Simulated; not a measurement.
# FeAs2: structure and electronic properties

Aim: for FeAs2, find the equilibrium cell and see whether it has a gap, which orbitals make up the states near it and how charge is shared.

Computed with an electronic-structure code (DFT r2SCAN, scalar-relativistic, plane waves, PAW, unless a step's input says otherwise).

**What was measured.**

Crystallographic data compiled in a reference work give an orthorhombic cell with a = 0.5300 nm, b = 0.5981 nm and c = 0.2882 nm [4], which fits the standard setting of Pnnm. Compiled room-temperature distances are 2.492 Å for the As–As dimer and 2.362 and 2.387 Å for Fe–As [3]; another compilation gives a mean Fe–As distance of 2.36 Å [2]. The shorter Fe–As length is assigned to four bonds and the longer to two [3], but the reverse is usual for löllingite, so these multiplicities are doubtful. Thermal expansion and zero-point motion should make the room-temperature distances longer than those of a static lattice, by roughly a few thousandths of an ångström.

⁵⁷Fe Mössbauer spectroscopy at room temperature gives octahedral iron a quadrupole splitting of 1.65 ± 0.01 mm/s and a centre shift of 0.30 ± 0.01 mm/s (presumably relative to α-Fe), both compiled values [1]. Natural löllingite can contain cobalt, nickel and sulphur, so compiled data under the mineral name are not a fine test of a calculation for pure FeAs₂.

Electrical resistivity of single crystals grown by chemical vapour transport is thermally activated above 200 K, with a gap of about 200 meV [5]. Between 50 and 180 K the behaviour is metallic, which the source tentatively ascribes to impurity states in the gap [5]. A reference work lists an energy gap of 0.25 eV [6].

Thermopower measurements on crystals grown in the same way show a peak of 7 mV/K in magnitude below 20 K, about 40% of that in FeSb₂ [5].

For the heat capacity, an old compiled value of 17.8 cal/(K mol) covers 283–373 K [7]. It lies close to the classical limit for three atoms per formula unit.

Sources

[1] a printed reference work, on Moessbauer parameters of iron-bearing minerals
[2] a printed reference work, on octahedral covalent radii and interatomic distances in crystals
[3] a printed reference work, on structure and properties of transition-metal dipnictides
[4] a printed reference work, on crystallographic parameters of transition metal compound semiconductors
[5] "Highly Dispersive Electron Relaxation and Colossal Thermoelectricity in the Correlated Semiconductor FeSb$_2$" (2013, arXiv:1309.3048)
[6] a printed reference work, on heats of atomization and semiconductor energy gaps
[7] a printed reference work, on heat capacities of elements and inorganic compounds

Compared below:

“Huge Thermoelectric Power Factor: FeSb2 versus FeAs2 and RuSb2”, 2009, arxiv:0910.0784 reports, for a bulk crystal of FeAs2: band gap 0.2 eV (from transport).

How close the calculation comes is told below.

## Step 1: The starting structure

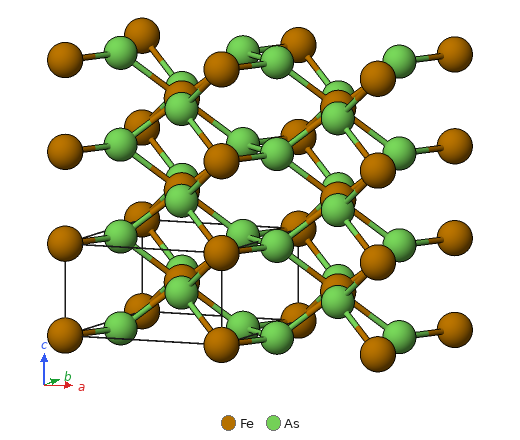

Start, viewed slightly off an axis; iron orange, arsenic green. 2×1×3 cells are drawn. Atoms on the faces are drawn again on the opposite ones.

Coordinates:

```xyz
6
Lattice="5.3012 0.0000 0.0000 0.0000 5.9858 0.0000 0.0000 0.0000 2.8822" Properties=species:S:1:pos:R:3 pbc="T T T"
Fe    0.0000    0.0000    0.0000
Fe    2.6506    2.9929    1.4411
As    0.9346    2.1693    0.0000
As    4.3666    3.8165    0.0000
As    3.5852    0.8236    1.4411
As    1.7160    5.1622    1.4411
```

Source of the structure: the Crystallography Open Database.

## Step 2: Probe: one point at the start

The input, input.yaml:

```yaml
crystal:
  lattice:
    - [5.3012, 0.0, 0.0]
    - [0.0, 5.9858, 0.0]
    - [0.0, 0.0, 2.8822]
  atoms:
    - { symbol: Fe, position: [0.0, 0.0, 0.0], spin: 4.0 }
    - { symbol: Fe, position: [0.5, 0.5, 0.5], spin: 4.0 }
    - { symbol: As, position: [0.1763, 0.3624, 0.0] }
    - { symbol: As, position: [0.8237, 0.6376, 0.0] }
    - { symbol: As, position: [0.6763, 0.1376, 0.5] }
    - { symbol: As, position: [0.3237, 0.8624, 0.5] }
basis:
  ecutwfc: 500
kpoints:
  mp_grid: { grid: [4, 4, 6] }
hamiltonian:
  xc: r2scan
scf:
  occupations: { method: gaussian, width: 0.1 }
  lower_state_search: "off"
output:
  forces: true
  stress: true
  eigenvalues: true
  populations: true
magnetization:
  spin_polarized: true
```

The run is started by

```
$ dft run input.yaml --threads 2 --pin off --max-ram 5120MiB --backend cpu --events-out ev --progress --plain --runs-dir out
```

Standard output:

```text
[... 55 lines left out ...]
SCF 1 converged in 22 iterations: F = -28430.672150 eV  dr2 = 2.66e-8
this state was not tested for a lower state beside it, because the mixer in use, unlike msr1, does not test its closes by its own steps (another_mixer; see scf.mixing.algorithm and scf.lower_state_search)
SCF converged after 22 iterations
Magnetization: 1.7819 μB (46.8909 up, 45.1091 down)
Absolute magnetization: 2.7885 μB (∫|ρ↑−ρ↓|, with the PAW one-centre terms)
Spin contamination: 0.1438 ħ² per cell (⟨S²⟩ above its minimum at these occupations)
Per-site moments (μB) at R_I (Å): [(1.1187247395520254, 0.9743336136840441), (1.1187247395520257, 0.9743336136840441), (-0.054542021456100154, 0.9743336136840441), (-0.054542021456100334, 0.9743336136840444), (-0.05454202145610033, 0.9743336136840441), (-0.054542021456100584, 0.9743336136840444)]
Free energy (F): -28430.672150 eV
Harris-Foulkes:  -28430.672150 eV  (|F-HF|=6.33e-8)
Internal energy: -28430.654581 eV  (E = F + TS)
E sigma→0 (E₀):  -28430.663366 eV
Entropy (-TS):   -0.017570 eV (-2.928 meV/atom)
Fermi energy:    14.756037 eV
--- Per-component energies (eV) ---
  E_band       = -1288.278994
  E_kinetic    = 1126.349178
  E_local      = -10511.581794  (includes V_loc(G=0)·N_el)
  E_nonlocal   = -2240.538247
  E_hartree    = 5368.150044
  E_xc         = -528.113762
  E_vxc        = -681.092955  (∫ρ·V_xc dr)
  E_paw        = -10146.635160  (= ΣΔE_a)
  E_vpaw       = 240.065389  (= ΣTr[D̂ρ^β])
  E_aug_tail   = 0.000480  (compensation charges beyond the density's cutoff)
  E_vtau       = 42.214677  (kinetic-family band-sum trace: ∫τ·v_τ [+ j·A + Jᵃ·Aᵃ] dr)
  E_ewald      = -11491.876738
  E_core_change = -6.408581  (= ΣΔE_core)
  E_smearing   = -0.017570  (= −TS)
  E_closure    = -0.000000  (closes the sum)
  Σ components = -28430.672150   (vs F -28430.672150, Δ=0.00e0)
--- Forces (eV/Å), atoms counted from 1 ---
  atom   1  Fe     0.00000000     0.00000000     0.00000000
  atom   2  Fe     0.00000000     0.00000000     0.00000000
  atom   3  As     0.28787302     0.30925831     0.00000000
  atom   4  As    -0.28787302    -0.30925831     0.00000000
  atom   5  As     0.28787302    -0.30925831     0.00000000
  atom   6  As    -0.28787302     0.30925831     0.00000000
  max |Σ_I F_I| component: 0.00e0 eV/Å
--- Stress (GPa, compression-positive) ---
       -1.353638       0.000000       0.000000
        0.000000       1.944723       0.000000
        0.000000       0.000000       1.773642
  P = ⅓ Tr σ = 0.7882 GPa (7.882 kbar)
--- Band table (eV; the first three rows and the last of 72) ---
  k-point 0 ↑: bands = ["-76.0652", "-76.0651", "-41.0620", "-41.0620", "-40.7353", "-40.7352", "-40.5818", "-40.5816", "-21.7910", "-21.7877", "-21.7344", "-21.7279", "-21.7232", "-21.7222", "-21.6989", "-21.6957", "-21.6508", "-21.6468", "-21.6457", "-21.6440", "-21.6436", "-21.6429", "-21.6382", "-21.6380", "-21.6164", "-21.6095", "-21.5944", "-21.5876", "-0.4786", "2.1708", "3.2227", "3.7372", "7.9225", "8.8672", "10.3114", "10.5457", "11.1470", "11.3286", "12.0097", "12.5134", "12.8512", "13.0452", "13.1188", "13.1773", "13.3360", "13.4841", "15.6539", "17.1035", "18.9297", "19.3252", "19.5157", "19.5206", "21.1715", "21.2573", "21.5514", "23.4434", "23.8144", "26.1399", "26.1461", "26.7182"]
  k-point 1 ↑: bands = ["-76.0641", "-76.0640", "-41.0763", "-41.0763", "-40.7340", "-40.7340", "-40.5801", "-40.5800", "-21.7809", "-21.7780", "-21.7389", "-21.7333", "-21.7093", "-21.7084", "-21.7021", "-21.6996", "-21.6506", "-21.6501", "-21.6488", "-21.6479", "-21.6451", "-21.6435", "-21.6376", "-21.6335", "-21.6153", "-21.6093", "-21.5932", "-21.5875", "0.0057", "2.5730", "3.6313", "4.1141", "8.4550", "9.2679", "10.3451", "10.9529", "11.2013", "11.5285", "11.6467", "12.4231", "12.6368", "12.9549", "13.0944", "13.1367", "13.2834", "13.4348", "14.6219", "15.7654", "16.7460", "17.9007", "18.5803", "19.4326", "19.6125", "19.9293", "21.9005", "22.8615", "25.0850", "25.6780", "26.2406", "26.2538"]
  k-point 2 ↑: bands = ["-76.0618", "-76.0618", "-41.1048", "-41.1048", "-40.7314", "-40.7314", "-40.5768", "-40.5767", "-21.7624", "-21.7609", "-21.7472", "-21.7442", "-21.7087", "-21.7073", "-21.6818", "-21.6813", "-21.6578", "-21.6565", "-21.6564", "-21.6541", "-21.6485", "-21.6457", "-21.6253", "-21.6231", "-21.6128", "-21.6094", "-21.5902", "-21.5871", "1.3902", "3.5010", "4.7382", "5.0945", "9.1813", "9.9107", "10.1739", "10.4611", "10.7852", "10.9983", "11.7644", "11.7731", "12.1529", "12.5348", "13.0005", "13.0475", "13.0762", "13.4164", "13.8359", "14.6432", "15.7697", "16.1247", "16.3150", "17.9620", "19.0621", "19.8259", "20.4739", "22.3486", "23.3371", "23.4420", "24.7159", "24.9414"]
  k-point 35 ↓: bands = ["-74.4020", "-74.4020", "-39.2437", "-39.2437", "-39.2086", "-39.2086", "-39.0413", "-39.0413", "-21.7683", "-21.7683", "-21.7615", "-21.7615", "-21.7257", "-21.7257", "-21.6863", "-21.6863", "-21.6779", "-21.6779", "-21.6745", "-21.6745", "-21.6624", "-21.6624", "-21.6338", "-21.6338", "-21.6255", "-21.6255", "-21.6063", "-21.6063", "3.3966", "3.3966", "5.4019", "5.4019", "8.3160", "8.3160", "8.7758", "8.7758", "11.7783", "11.7783", "12.1309", "12.1309", "13.3735", "13.3735", "13.8459", "13.8459", "14.7128", "14.7128", "16.1757", "16.1757", "17.2753", "17.2753", "18.3501", "18.3501", "18.7799", "18.7799", "21.4147", "21.4147", "22.0275", "22.0275", "22.9556", "22.9556"]
--- Löwdin populations: 6 sites ---
  site symbol       q [e]    m [muB]
     0     Fe     15.6225     1.1387
     1     Fe     15.6225     1.1387
     2     As     15.0686    -0.1066
     3     As     15.0686    -0.1066
     4     As     15.0686    -0.1066
     5     As     15.0686    -0.1066
  spilling = 0.005226 (of n_electrons = 92.000000)
```

Run time: 79 s. Hardware: 2 threads of Arm Neoverse V1, shared host; peak memory 0.79 GiB.

Per atom:

```csv
atom,moment in the atom's sphere (μB),Löwdin electrons
Fe1,1.12,15.62
Fe2,1.12,15.62
As3,-0.05,15.07
As4,-0.05,15.07
As5,-0.05,15.07
As6,-0.05,15.07
```

The Löwdin counts miss 0.48 of the 92 electrons, which the atomic orbitals do not span, so they are no charges.

Read-out: pressure 0.8 GPa, largest force 0.42 eV/Å, gap on this mesh none (metal). The gap decides the next run's mesh: 8×6×12 points.

(Continued in part 2 of 3.)
